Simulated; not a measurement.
# An interface of HgTe on CdTe, part 2 of 4

This session takes CdTe and sets out to relax bulk HgTe, strain HgTe to the base's plane, then build the interface, and read its line-up and energy.

DFT r2SCAN, scalar-relativistic, plane waves, PAW. The steps go on from the part before.

## (4) Relaxing cell and atoms (HgTe)

The COD entry's cell or inner coordinates are ideal or old and differ from later refinements, so a difference from it is no clean test against experiment.

Contents of input.yaml:

```yaml
crystal:
  lattice:
    - [0.0, -3.2235, -3.2235]
    - [3.2235, 0.0, -3.2235]
    - [3.2235, -3.2235, 0.0]
  atoms:
    - { symbol: Hg, position: [0.0, 0.0, 0.0] }
    - { symbol: Te, position: [0.75, 0.75, 0.75] }
basis:
  ecutwfc: 500
kpoints:
  mp_grid: { grid: [12, 12, 12] }
hamiltonian:
  xc: r2scan
scf:
  occupations: { method: gaussian, width: 0.1 }
output:
  forces: true
  stress: true
  eigenvalues: true
  write_density: true
  write_potential: true
  elf: true
  volumetric_format: npy
relax:
  adjacent_minimum: "off"
  f_tol: 0.005
  max_steps: 80
  cell: { stress_tol: 0.05 }
```

On the command line:

```
$ dft run input.yaml --threads 4 --pin off --max-ram 10240MiB --backend cpu --events-out ev --progress --plain --runs-dir out
```

Output:

```text
Warning: RAYON_NUM_THREADS=4 ignored (pool sized by the plan → 4); use --threads N
Engine: dft, aarch64-unknown-linux-gnu
Pseudopotentials: kind: paw
Pseudopotential: Hg, paw, valence charge 20, recommended cutoff 500 eV (meta_gga), Hg.paw
Pseudopotential: Te, paw, valence charge 16, recommended cutoff 500 eV (meta_gga), Te.paw
Functional definition: r2SCAN
  parameter k0 = 0.174
  parameter k1 = 0.065
  parameter a1 = 4.9479
  exchange = r2scan_x(k0 = k0, k1 = k1, a1 = a1)
  correlation = r2scan_c
Crystal: 2 atoms, lattice volume = 66.990 Å³
Basis set: ecut = 500 eV, 1687 PW (Γ), exchange–correlation on 144×144×144 points (64 copies of the dense FFT grid, shifted against one another)
Bands: 22, of which v1, the nominal top of the filled ones, is band 18 counted from 1 (17 counted from 0)
Symmetry: 24 space group operations
Space group: F-43m (ITA 216), of the structure as read, at distance tolerance 4.1e-5 Å
k-points: 72 of 1728 (time reversal used)
Non-local potential: Hg, projectors of the file, l = 0: 3, l = 1: 2, l = 2: 2, l = 3: 1
Non-local potential: Te, projectors of the file, l = 0: 2, l = 1: 2, l = 2: 2, l = 3: 2
PAW form: soft (Blöchl's): semilocal exchange-correlation on the pseudo side does not see the compensation charge
PAW frozen core: Hg, regenerated for the run's functional (the file was generated under x = pbe(κ = 0.804, μ = 0.2195149727645171), c = pbe(β = 0.06672455060314922))
PAW frozen core: Te, regenerated for the run's functional (the file was generated under x = pbe(κ = 0.804, μ = 0.2195149727645171), c = pbe(β = 0.06672455060314922))
PAW one-centre angular grid: Hg, 590 points (default); XC on 160 Gauss nodes
PAW one-centre angular grid: Te, 590 points (default); XC on 160 Gauss nodes
Initial density: superposition of atomic densities (neutral atoms: chi_scale 0, normalization atom), corrected by the library's trained network
Initial wavefunctions: pseudopotential atomic-orbital guess
Functional: x = r2scan, c = r2scan; τ floored in thin density (d = 2e-4 eV/Å³)
SCF iter   1: F=—  HF=-20823.012439 eV  |F-HF|=—  |Δ(HF+E_count)|=         —  Δρ=5.99e-3  dr2=2.03e-2  dr2_τ=1.57e-2  ethr=1.77e-3  ⟨swp⟩=6.0  Hψ=7491  notcnv=0
preconditioner: auto → none  [insulator: Δε(μ)=0.605 eV  Ē_g=11.278 eV  σ=0.100 eV  W_gap=0.80  n_scr=14 (ndim 8)  ℏωp=19.2 eV  f_vac=0.182  D(μ)=0.03/eV (n_scr^D=0)  ε∞_Penn≈3.9]
SCF iter   2: F=—  HF=-20823.012956 eV  |F-HF|=—  |Δ(HF+E_count)|=   5.16e-4  Δρ=2.89e-3  dr2=3.08e-3  dr2_τ=1.33e-3  ethr=5.65e-5  ⟨swp⟩=2.2  Hψ=3158  notcnv=0
SCF iter   3: F=—  HF=-20823.012586 eV  |F-HF|=—  |Δ(HF+E_count)|=   3.70e-4  Δρ=1.53e-3  dr2=4.19e-4  dr2_τ=7.80e-5  ethr=8.55e-6  ⟨swp⟩=2.0  Hψ=2168  notcnv=0
SCF iter   4: F=—  HF=-20823.012784 eV  |F-HF|=—  |Δ(HF+E_count)|=   1.98e-4  Δρ=1.43e-4  dr2=7.64e-6  dr2_τ=1.88e-6  ethr=1.16e-6  ⟨swp⟩=2.0  Hψ=2233  notcnv=0
SCF iter   5: F=—  HF=-20823.012781 eV  |F-HF|=—  |Δ(HF+E_count)|=   2.63e-6  Δρ=2.68e-5  dr2=2.29e-7  dr2_τ=2.37e-8  ethr=2.12e-8  ⟨swp⟩=2.0  Hψ=2601  notcnv=0
SCF iter   6: F=-20823.012781 eV  HF=-20823.012781 eV  |F-HF|=1.49e-8  |Δ(HF+E_count)|=   3.14e-7  Δρ=9.00e-6  dr2=2.00e-8  dr2_τ=3.72e-9  ethr=2.78e-10  ⟨swp⟩=11.4  Hψ=11842  notcnv=0
SCF 1 converged in 6 iterations: F = -20823.012781 eV  dr2 = 2.00e-8
relax step   1: F+E_penalty+E_count = -20823.01278128 eV  Δ(F+E_penalty+E_count) = +0.000e0 eV  max|allowed force component| = 7.170e-17 eV/Å  Δτ_max = 0.0000 Å  P = +2.693 GPa  Ω = 66.990 Å³  (6 SCF iters, dr2 threshold 1.00e-7 eV, accepted)
Crystal: 2 atoms, lattice volume = 73.568 Å³
Basis set: ecut = 500 eV, 1893 PW (Γ), exchange–correlation on 144×144×144 points (64 copies of the dense FFT grid, shifted against one another)
Initial density: handed on by an earlier stage of this run
Initial wavefunctions: those handed on with the density
iter 1 solved again at ethr=3.53e-5 eV; its pass at ethr=3.10e-3 eV (dr2=1.27e-2 eV) is discarded
SCF iter   1: F=—  HF=-20822.683681 eV  |F-HF|=—  |Δ(HF+E_count)|=         —  Δρ=5.02e-3  dr2=1.55e-2  dr2_τ=3.03e-1  ethr=3.53e-5  ⟨swp⟩=2.0  Hψ=9566  notcnv=0
preconditioner: auto → none  [insulator: Δε(μ)=0.565 eV  Ē_g=10.721 eV  σ=0.100 eV  W_gap=0.85  n_scr=14 (ndim 8)  ℏωp=18.4 eV  f_vac=0.208  D(μ)=0.03/eV (n_scr^D=0)  ε∞_Penn≈3.9]
SCF iter   2: F=—  HF=-20823.033689 eV  |F-HF|=—  |Δ(HF+E_count)|=   3.50e-1  Δρ=2.93e-3  dr2=6.18e-3  dr2_τ=3.89e-4  ethr=3.53e-5  ⟨swp⟩=2.5  Hψ=3225  notcnv=0
SCF iter   3: F=—  HF=-20823.032018 eV  |F-HF|=—  |Δ(HF+E_count)|=   1.67e-3  Δρ=1.40e-3  dr2=1.40e-3  dr2_τ=2.68e-5  ethr=1.72e-5  ⟨swp⟩=2.1  Hψ=3211  notcnv=0
SCF iter   4: F=—  HF=-20823.032019 eV  |F-HF|=—  |Δ(HF+E_count)|=   1.64e-6  Δρ=5.29e-4  dr2=4.11e-4  dr2_τ=1.85e-5  ethr=3.88e-6  ⟨swp⟩=2.0  Hψ=2809  notcnv=0
SCF iter   5: F=—  HF=-20823.031893 eV  |F-HF|=—  |Δ(HF+E_count)|=   1.26e-4  Δρ=1.87e-4  dr2=2.09e-5  dr2_τ=1.36e-6  ethr=1.14e-6  ⟨swp⟩=2.0  Hψ=1821  notcnv=0
SCF iter   6: F=—  HF=-20823.031887 eV  |F-HF|=—  |Δ(HF+E_count)|=   6.32e-6  Δρ=1.23e-4  dr2=1.22e-5  dr2_τ=7.11e-8  ethr=5.79e-8  ⟨swp⟩=1.6  Hψ=2020  notcnv=0
SCF iter   7: F=—  HF=-20823.031884 eV  |F-HF|=—  |Δ(HF+E_count)|=   3.06e-6  Δρ=4.07e-5  dr2=1.35e-6  dr2_τ=1.10e-8  ethr=3.39e-8  ⟨swp⟩=2.8  Hψ=2822  notcnv=0
SCF iter   8: F=-20823.031884 eV  HF=-20823.031884 eV  |F-HF|=2.25e-8  |Δ(HF+E_count)|=   2.68e-7  Δρ=8.38e-6  dr2=5.31e-8  dr2_τ=4.82e-10  ethr=5.56e-10  ⟨swp⟩=7.9  Hψ=12076  notcnv=0
SCF 2 converged in 8 iterations: F = -20823.031884 eV  dr2 = 5.31e-8
relax step   2: F+E_penalty+E_count = -20823.03188379 eV  Δ(F+E_penalty+E_count) = -1.910e-2 eV  max|allowed force component| = 7.806e-17 eV/Å  Δτ_max = 0.0000 Å  P = -1.323 GPa  Ω = 73.568 Å³  energy of the carried Pulay correction = -1.340e-3 eV  (8 SCF iters, dr2 threshold 2.00e-7 eV, accepted)
Crystal: 2 atoms, lattice volume = 71.264 Å³
Basis set: ecut = 500 eV, 1807 PW (Γ), exchange–correlation on 144×144×144 points (64 copies of the dense FFT grid, shifted against one another)
iter 1 solved again at ethr=2.64e-6 eV; its pass at ethr=3.10e-3 eV (dr2=9.49e-4 eV) is discarded
SCF iter   1: F=—  HF=-20823.001403 eV  |F-HF|=—  |Δ(HF+E_count)|=         —  Δρ=1.34e-3  dr2=1.09e-3  dr2_τ=3.31e-2  ethr=2.64e-6  ⟨swp⟩=1.9  Hψ=9285  notcnv=0
preconditioner: auto → none  [insulator: Δε(μ)=0.504 eV  Ē_g=10.904 eV  σ=0.100 eV  W_gap=0.83  n_scr=14 (ndim 8)  ℏωp=18.7 eV  f_vac=0.193  D(μ)=0.03/eV (n_scr^D=0)  ε∞_Penn≈3.9]
SCF iter   2: F=—  HF=-20823.043376 eV  |F-HF|=—  |Δ(HF+E_count)|=   4.20e-2  Δρ=7.25e-4  dr2=3.95e-4  dr2_τ=1.49e-5  ethr=2.64e-6  ⟨swp⟩=2.7  Hψ=3215  notcnv=0
SCF iter   3: F=—  HF=-20823.043303 eV  |F-HF|=—  |Δ(HF+E_count)|=   7.25e-5  Δρ=3.79e-4  dr2=9.56e-5  dr2_τ=2.62e-6  ethr=1.10e-6  ⟨swp⟩=2.4  Hψ=2824  notcnv=0
SCF iter   4: F=—  HF=-20823.043311 eV  |F-HF|=—  |Δ(HF+E_count)|=   8.34e-6  Δρ=8.90e-5  dr2=8.80e-6  dr2_τ=6.79e-7  ethr=2.66e-7  ⟨swp⟩=2.0  Hψ=2809  notcnv=0
SCF iter   5: F=—  HF=-20823.043310 eV  |F-HF|=—  |Δ(HF+E_count)|=   1.86e-6  Δρ=3.82e-5  dr2=7.53e-7  dr2_τ=8.90e-8  ethr=2.45e-8  ⟨swp⟩=2.0  Hψ=1998  notcnv=0
SCF iter   6: F=—  HF=-20823.043310 eV  |F-HF|=—  |Δ(HF+E_count)|=   2.88e-9  Δρ=2.31e-5  dr2=5.13e-7  dr2_τ=6.53e-9  ethr=5.56e-10  ⟨swp⟩=10.7  Hψ=11515  notcnv=0
SCF iter   7: F=-20823.043309 eV  HF=-20823.043309 eV  |F-HF|=1.19e-8  |Δ(HF+E_count)|=   9.58e-8  Δρ=6.96e-6  dr2=4.09e-8  dr2_τ=6.14e-10  ethr=5.56e-10  ⟨swp⟩=7.4  Hψ=10130  notcnv=0
SCF 3 converged in 7 iterations: F = -20823.043309 eV  dr2 = 4.09e-8
relax step   3: F+E_penalty+E_count = -20823.04330944 eV  Δ(F+E_penalty+E_count) = -1.143e-2 eV  max|allowed force component| = 2.024e-17 eV/Å  Δτ_max = 0.0000 Å  P = -0.165 GPa  Ω = 71.264 Å³  energy of the carried Pulay correction = -8.848e-4 eV  (7 SCF iters, dr2 threshold 2.00e-7 eV, accepted)
Crystal: 2 atoms, lattice volume = 70.948 Å³
iter 1 solved again at ethr=2.73e-8 eV; its pass at ethr=3.10e-3 eV (dr2=9.84e-6 eV) is discarded
SCF iter   1: F=—  HF=-20823.042699 eV  |F-HF|=—  |Δ(HF+E_count)|=         —  Δρ=2.14e-4  dr2=2.77e-5  dr2_τ=6.51e-4  ethr=2.73e-8  ⟨swp⟩=3.0  Hψ=9156  notcnv=0
eigensolver tolerance schedule calibrated: the retry pair's looser diagonalisation under-reported the residual by θ = 0.64 (0.13/decade); ethr = c·dr2/N_el runs at the constant in force after the calibration composes with the one it found (an armed cap, an earlier calibration), c = 6.2e-2
preconditioner: auto → none  [insulator: Δε(μ)=0.535 eV  Ē_g=10.916 eV  σ=0.100 eV  W_gap=0.83  n_scr=14 (ndim 8)  ℏωp=18.7 eV  f_vac=0.193  D(μ)=0.03/eV (n_scr^D=0)  ε∞_Penn≈3.9]
SCF iter   2: F=—  HF=-20823.043525 eV  |F-HF|=—  |Δ(HF+E_count)|=   8.26e-4  Δρ=1.13e-4  dr2=9.57e-6  dr2_τ=4.33e-7  ethr=2.73e-8  ⟨swp⟩=3.0  Hψ=3235  notcnv=0
SCF iter   3: F=—  HF=-20823.043523 eV  |F-HF|=—  |Δ(HF+E_count)|=   2.19e-6  Δρ=5.58e-5  dr2=2.15e-6  dr2_τ=4.81e-8  ethr=1.64e-8  ⟨swp⟩=2.0  Hψ=2197  notcnv=0
SCF iter   4: F=—  HF=-20823.043523 eV  |F-HF|=—  |Δ(HF+E_count)|=   1.07e-7  Δρ=1.40e-5  dr2=2.50e-7  dr2_τ=1.84e-8  ethr=3.67e-9  ⟨swp⟩=2.0  Hψ=2881  notcnv=0
SCF iter   5: F=-20823.043523 eV  HF=-20823.043523 eV  |F-HF|=9.67e-9  |Δ(HF+E_count)|=   6.10e-8  Δρ=6.22e-6  dr2=2.01e-8  dr2_τ=2.38e-9  ethr=1.16e-10  ⟨swp⟩=10.3  Hψ=10967  notcnv=0
SCF 4 converged in 5 iterations: F = -20823.043523 eV  dr2 = 2.01e-8
relax step   4: F+E_penalty+E_count = -20823.04352295 eV  Δ(F+E_penalty+E_count) = -2.135e-4 eV  max|allowed force component| = 3.296e-17 eV/Å  Δτ_max = 0.0000 Å  P = +0.013 GPa  Ω = 70.948 Å³  energy of the carried Pulay correction = -8.213e-4 eV  (5 SCF iters, dr2 threshold 6.77e-8 eV, accepted)
Initial wavefunctions: pseudopotential atomic-orbital guess (no wavefunctions were taken with the density)
iter 1 solved again at ethr=8.69e-8 eV; its pass at ethr=3.10e-3 eV (dr2=3.13e-5 eV) is discarded
SCF iter   1: F=—  HF=-20823.042935 eV  |F-HF|=—  |Δ(HF+E_count)|=         —  Δρ=3.86e-4  dr2=3.02e-6  dr2_τ=9.57e-6  ethr=8.69e-8  ⟨swp⟩=4.0  Hψ=11800  notcnv=0
preconditioner: auto → none  [insulator: Δε(μ)=0.539 eV  Ē_g=10.917 eV  σ=0.100 eV  W_gap=0.83  n_scr=14 (ndim 8)  ℏωp=18.7 eV  f_vac=0.194  D(μ)=0.03/eV (n_scr^D=0)  ε∞_Penn≈3.9]
SCF iter   2: F=—  HF=-20823.044331 eV  |F-HF|=—  |Δ(HF+E_count)|=   1.40e-3  Δρ=1.92e-4  dr2=6.75e-7  dr2_τ=1.12e-5  ethr=8.39e-9  ⟨swp⟩=2.1  Hψ=2239  notcnv=0
SCF iter   3: F=—  HF=-20823.044462 eV  |F-HF|=—  |Δ(HF+E_count)|=   1.31e-4  Δρ=1.54e-5  dr2=1.18e-8  dr2_τ=7.20e-8  ethr=1.88e-9  ⟨swp⟩=2.0  Hψ=2233  notcnv=0
SCF iter   4: F=—  HF=-20823.044463 eV  |F-HF|=—  |Δ(HF+E_count)|=   8.38e-7  Δρ=1.44e-6  dr2=1.10e-9  dr2_τ=2.61e-10  ethr=3.27e-11  ⟨swp⟩=2.5  Hψ=2928  notcnv=0
SCF iter   5: F=—  HF=-20823.044463 eV  |F-HF|=—  |Δ(HF+E_count)|=   1.90e-9  Δρ=7.51e-7  dr2=3.53e-10  dr2_τ=6.73e-11  ethr=3.05e-12  ⟨swp⟩=2.0  Hψ=2585  notcnv=0
SCF iter   6: F=-20823.044463 eV  HF=-20823.044463 eV  |F-HF|=0.00e0  |Δ(HF+E_count)|=  1.49e-10  Δρ=2.09e-7  dr2=1.96e-11  dr2_τ=5.60e-12  ethr=1.00e-12  ⟨swp⟩=5.0  Hψ=8044  notcnv=0
SCF 5 converged in 6 iterations: F = -20823.044463 eV  dr2 = 1.96e-11
relax step   5: F+E_penalty+E_count = -20823.04446296 eV  Δ(F+E_penalty+E_count) = -9.400e-4 eV  max|allowed force component| = 4.452e-17 eV/Å  Δτ_max = 0.0000 Å  P = +0.023 GPa  Ω = 70.948 Å³  stress off target by 2.28e-2 GPa  SCF on the basis re-selected at this cell (its energy is not comparable with the rows above)  (6 SCF iters)
basis re-selected at this cell: Δ(F+E_penalty+E_count) = -9.400e-4 eV, ΔP = +0.010 GPa vs the last step (what re-selecting the basis moved, of the pressure what is left beyond the Pulay correction that the steps carried, after the strain that the cell walked since its last selection, with what the two solves' SCF thresholds leave and, on support functions, any second-order correction that the steps lacked; it is no measure of the basis error at this ecutwfc). This SCF's stress stands 2.28e-2 GPa from its target on what of the cell is left free (relax.cell.stress_tol is 5.00e-2 GPa) and its largest allowed force component is 4.45e-17 eV/Å (relax.f_tol is 5.00e-3 eV/Å): within both
SCF converged after 6 iterations
Free energy (F): -20823.044463 eV
Harris-Foulkes:  -20823.044463 eV  (|F-HF|=0.00e0)
Internal energy: -20823.044304 eV  (E = F + TS)
E sigma→0 (E₀):  -20823.044383 eV
Entropy (-TS):   -0.000159 eV (-0.079 meV/atom)
Fermi energy:    7.780620 eV
--- Per-component energies (eV) ---
  E_band       = -828.116650
  E_kinetic    = 782.712150
  E_local      = -4914.171116  (includes V_loc(G=0)·N_el)
  E_nonlocal   = -235.968159
  E_hartree    = 2382.227835
  E_xc         = -322.457307
  E_vxc        = -400.506017  (∫ρ·V_xc dr)
  E_paw        = -14657.985227  (= ΣΔE_a)
  E_vpaw       = -851.657320  (= ΣTr[D̂ρ^β])
  E_aug_tail   = 0.000344  (compensation charges beyond the density's cutoff)
  E_vtau       = 27.018080  (kinetic-family band-sum trace: ∫τ·v_τ [+ j·A + Jᵃ·Aᵃ] dr)
  E_ewald      = -3857.538752
  E_core_change = 0.135928  (= ΣΔE_core)
  E_smearing   = -0.000159  (= −TS)
  E_closure    = -0.000000  (closes the sum)
  Σ components = -20823.044463   (vs F -20823.044463, Δ=0.00e0)
--- Forces (eV/Å), atoms counted from 1 ---
  atom   1  Hg    -0.00000000     0.00000000    -0.00000000
  atom   2  Te     0.00000000    -0.00000000    -0.00000000
  max |Σ_I F_I| component: 6.82e-17 eV/Å
--- Stress (GPa, compression-positive) ---
        0.022752      -0.000000       0.000000
        0.000000       0.022752       0.000000
       -0.000000       0.000000       0.022752
  P = ⅓ Tr σ = 0.0228 GPa (0.228 kbar)
--- Band table (eV; the first three rows and the last of 72) ---
  k-point 0: bands = ["-109.3294", "-57.1737", "-57.1737", "-57.1737", "-29.6950", "-29.6950", "-29.6950", "-29.6861", "-29.6861", "-4.3236", "0.3433", "0.3433", "0.3433", "0.8495", "0.8495", "7.1870", "7.7142", "7.7142", "7.7142", "12.3943", "12.3943", "12.3943"]
  k-point 1: bands = ["-109.3294", "-57.1738", "-57.1738", "-57.1738", "-29.6950", "-29.6950", "-29.6950", "-29.6861", "-29.6861", "-4.2903", "0.3527", "0.3527", "0.3576", "0.8486", "0.8486", "6.4660", "7.6394", "7.6394", "8.2537", "12.2780", "12.4997", "12.4997"]
  k-point 2: bands = ["-109.3294", "-57.1738", "-57.1738", "-57.1738", "-29.6951", "-29.6950", "-29.6950", "-29.6861", "-29.6861", "-4.1975", "0.3774", "0.3774", "0.4083", "0.8474", "0.8474", "5.4604", "7.4484", "7.4484", "8.6880", "12.3609", "12.7526", "12.7526"]
  k-point 71: bands = ["-109.3294", "-57.1738", "-57.1738", "-57.1738", "-29.6953", "-29.6950", "-29.6946", "-29.6860", "-29.6858", "-3.5976", "0.5644", "0.5985", "0.8012", "0.8223", "1.4250", "2.3613", "5.2332", "5.2974", "10.9650", "12.6313", "13.4557", "14.2887"]
--- Relaxed structure (4 steps of the walk, 4 accepted, 1 SCFs on fresh bases) ---
  F+E_penalty+E_count = -20823.04446296 eV   max|allowed force component| = 4.452e-17 eV/Å   (the final SCF, on the basis selected at the relaxed cell)
  cell:  # Å, volume = 70.9478 Å³
    - [-1.2738430082238982e-34, -3.285763151942644, -3.285763151942644]
    - [3.285763151942644, -5.706816676843061e-33, -3.285763151942644]
    - [3.285763151942644, -3.285763151942644, -9.044285358389671e-33]
  atoms:
    - { symbol: Hg, position: [1.955921466290195e-33, -1.4580335741472768e-33, -1.967435123796e-33] }
    - { symbol: Te, position: [0.7500000000000001, 0.7500000000000001, 0.7500000000000001] }
```

It took 40 s on 4 threads of Arm Neoverse V1, shared host; peak memory 0.66 GiB.

Relaxation path:

| step | energy from step 1 (eV/cell) | largest force component (eV/Å) | pressure (GPa) | volume (Å³) |
| --- | --- | --- | --- | --- |
| 1 | 0.0000 | 0.0000 | 2.69 | 66.99 |
| 2 | -0.0191 | 0.0000 | -1.32 | 73.57 |
| 3 | -0.0305 | 0.0000 | -0.16 | 71.26 |
| 4 | -0.0307 | 0.0000 | 0.01 | 70.95 |
| 5 | -0.0317 | 0.0000 | 0.02 | 70.95 |

Step 1 is the start. Step 5 repeats the geometry before it on a plane-wave basis chosen anew for that cell, so its energy need not be comparable with the rows above.

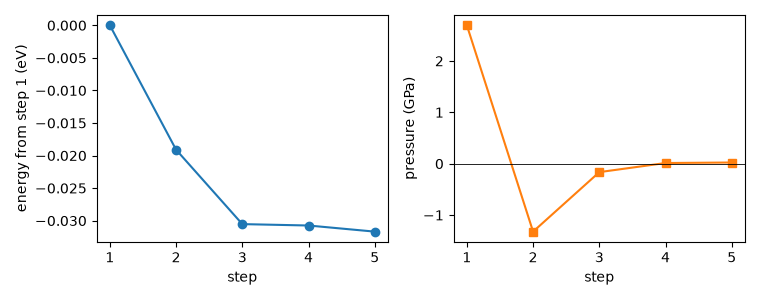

Energy and pressure along the relaxation.

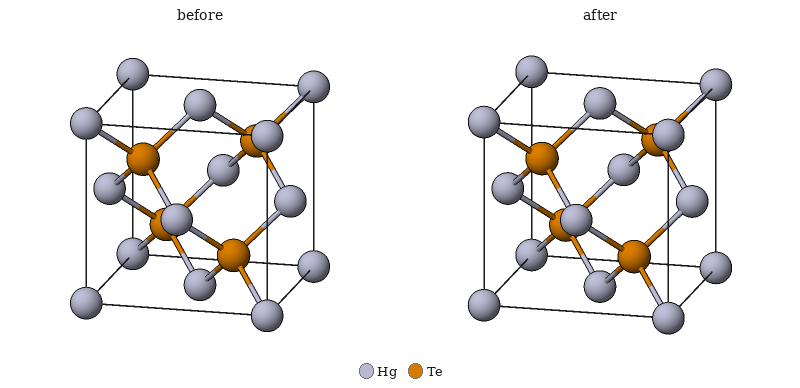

Before and after, at one scale.

Lengths and angles in the start's conventional setting:

|  | before | after | change |
| --- | --- | --- | --- |
| a (Å) | 6.447 | 6.572 | +1.9 % |
| b (Å) | 6.447 | 6.572 | +1.9 % |
| c (Å) | 6.447 | 6.572 | +1.9 % |
| volume (Å³/atom) | 33.50 | 35.47 | +5.9 % |
| shortest distance (Å) | 2.792 | 2.846 | +1.9 % |
| space group (0.01 Å) | F-43m | F-43m | same |

The run keeps the 24 symmetry operations of the start, so it could not have lowered the symmetry.

Axes a, b and c in the maps are those of this run's conventional cell (a, b, c = 6.572, 6.572, 6.572 Å).

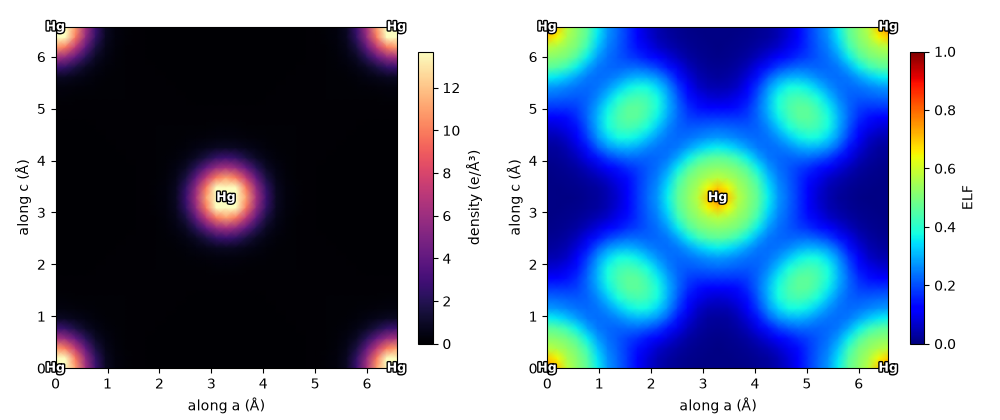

Density (left) and ELF (right) in a lattice plane of the grid's cell (edges 6.57 and 6.57 Å, at 0.000 of the third edge), which holds Hg. Only atoms in the plane are labelled; the density scale stops at 13.70 e/Å³. Both are smooth fields of the valence electrons: close to the nuclei they are not physical.

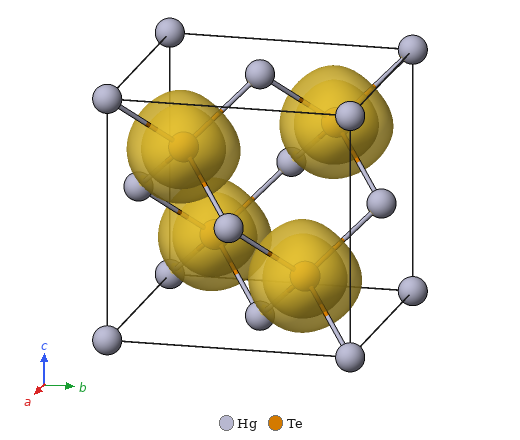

Surface of ELF = 0.58, drawn in one cell.

Maxima of ELF outside the ion cores: 0.64 beside Te, off the lines to its neighbours, 1.3 Å from Te.

## (5) The bulk's band edges

Contents of input.yaml:

```yaml
crystal:
  lattice:
    - [0.0, 3.2778966161, 3.2778966161]
    - [3.2778966161, 0.0, 3.2778966161]
    - [3.2778966161, 3.2778966161, 0.0]
  atoms:
    - { symbol: Cd, position: [0.0, 0.0, 0.0] }
    - { symbol: Te, position: [0.75, 0.75, 0.75] }
basis:
  ecutwfc: 500
kpoints:
  mp_grid: { grid: [8, 8, 8] }
  band_path: { path: [VBM, CBM], npoints: 2 }
hamiltonian:
  xc: r2scan
scf:
  occupations: { method: gaussian, width: 0.02 }
output:
  forces: true
  stress: true
  eigenvalues: true
```

On the command line:

```
$ dft run input.yaml --threads 4 --pin off --max-ram 10240MiB --backend cpu --events-out ev --progress --plain --runs-dir out
```

Output (excerpt; [...] marks lines left out):

```text
[...]
SCF converged after 6 iterations
Free energy (F): -15264.140231 eV
[...]
E sigma→0 (E₀):  -15264.140231 eV
Fermi energy:    7.313215 eV
[...]
--- Forces (eV/Å), atoms counted from 1 ---
  atom   1  Cd    -0.00000000     0.00000000    -0.00000000
  atom   2  Te     0.00000000    -0.00000000    -0.00000000
[...]
--- Stress (GPa, compression-positive) ---
        0.034332       0.000000      -0.000000
       -0.000000       0.034332       0.000000
       -0.000000       0.000000       0.034332
  P = ⅓ Tr σ = 0.0343 GPa (0.343 kbar)
--- Band table (eV; the first three rows and the last of 29) ---
  k-point 0: bands = ["-98.1339", "-58.2861", "-58.2861", "-58.2861", "-29.9638", "-29.9638", "-29.9638", "-29.9537", "-29.9537", "-4.5916", "-1.7513", "-1.7513", "-1.7513", "-1.4980", "-1.4980", "6.7290", "6.7290", "6.7290", "7.8971", "11.8055", "11.8055", "11.8055"]
[...]
```

Wall time 5.6 s (4 threads of Arm Neoverse V1, shared host); peak memory 0.57 GiB.

(Continued in part 3 of 4.)
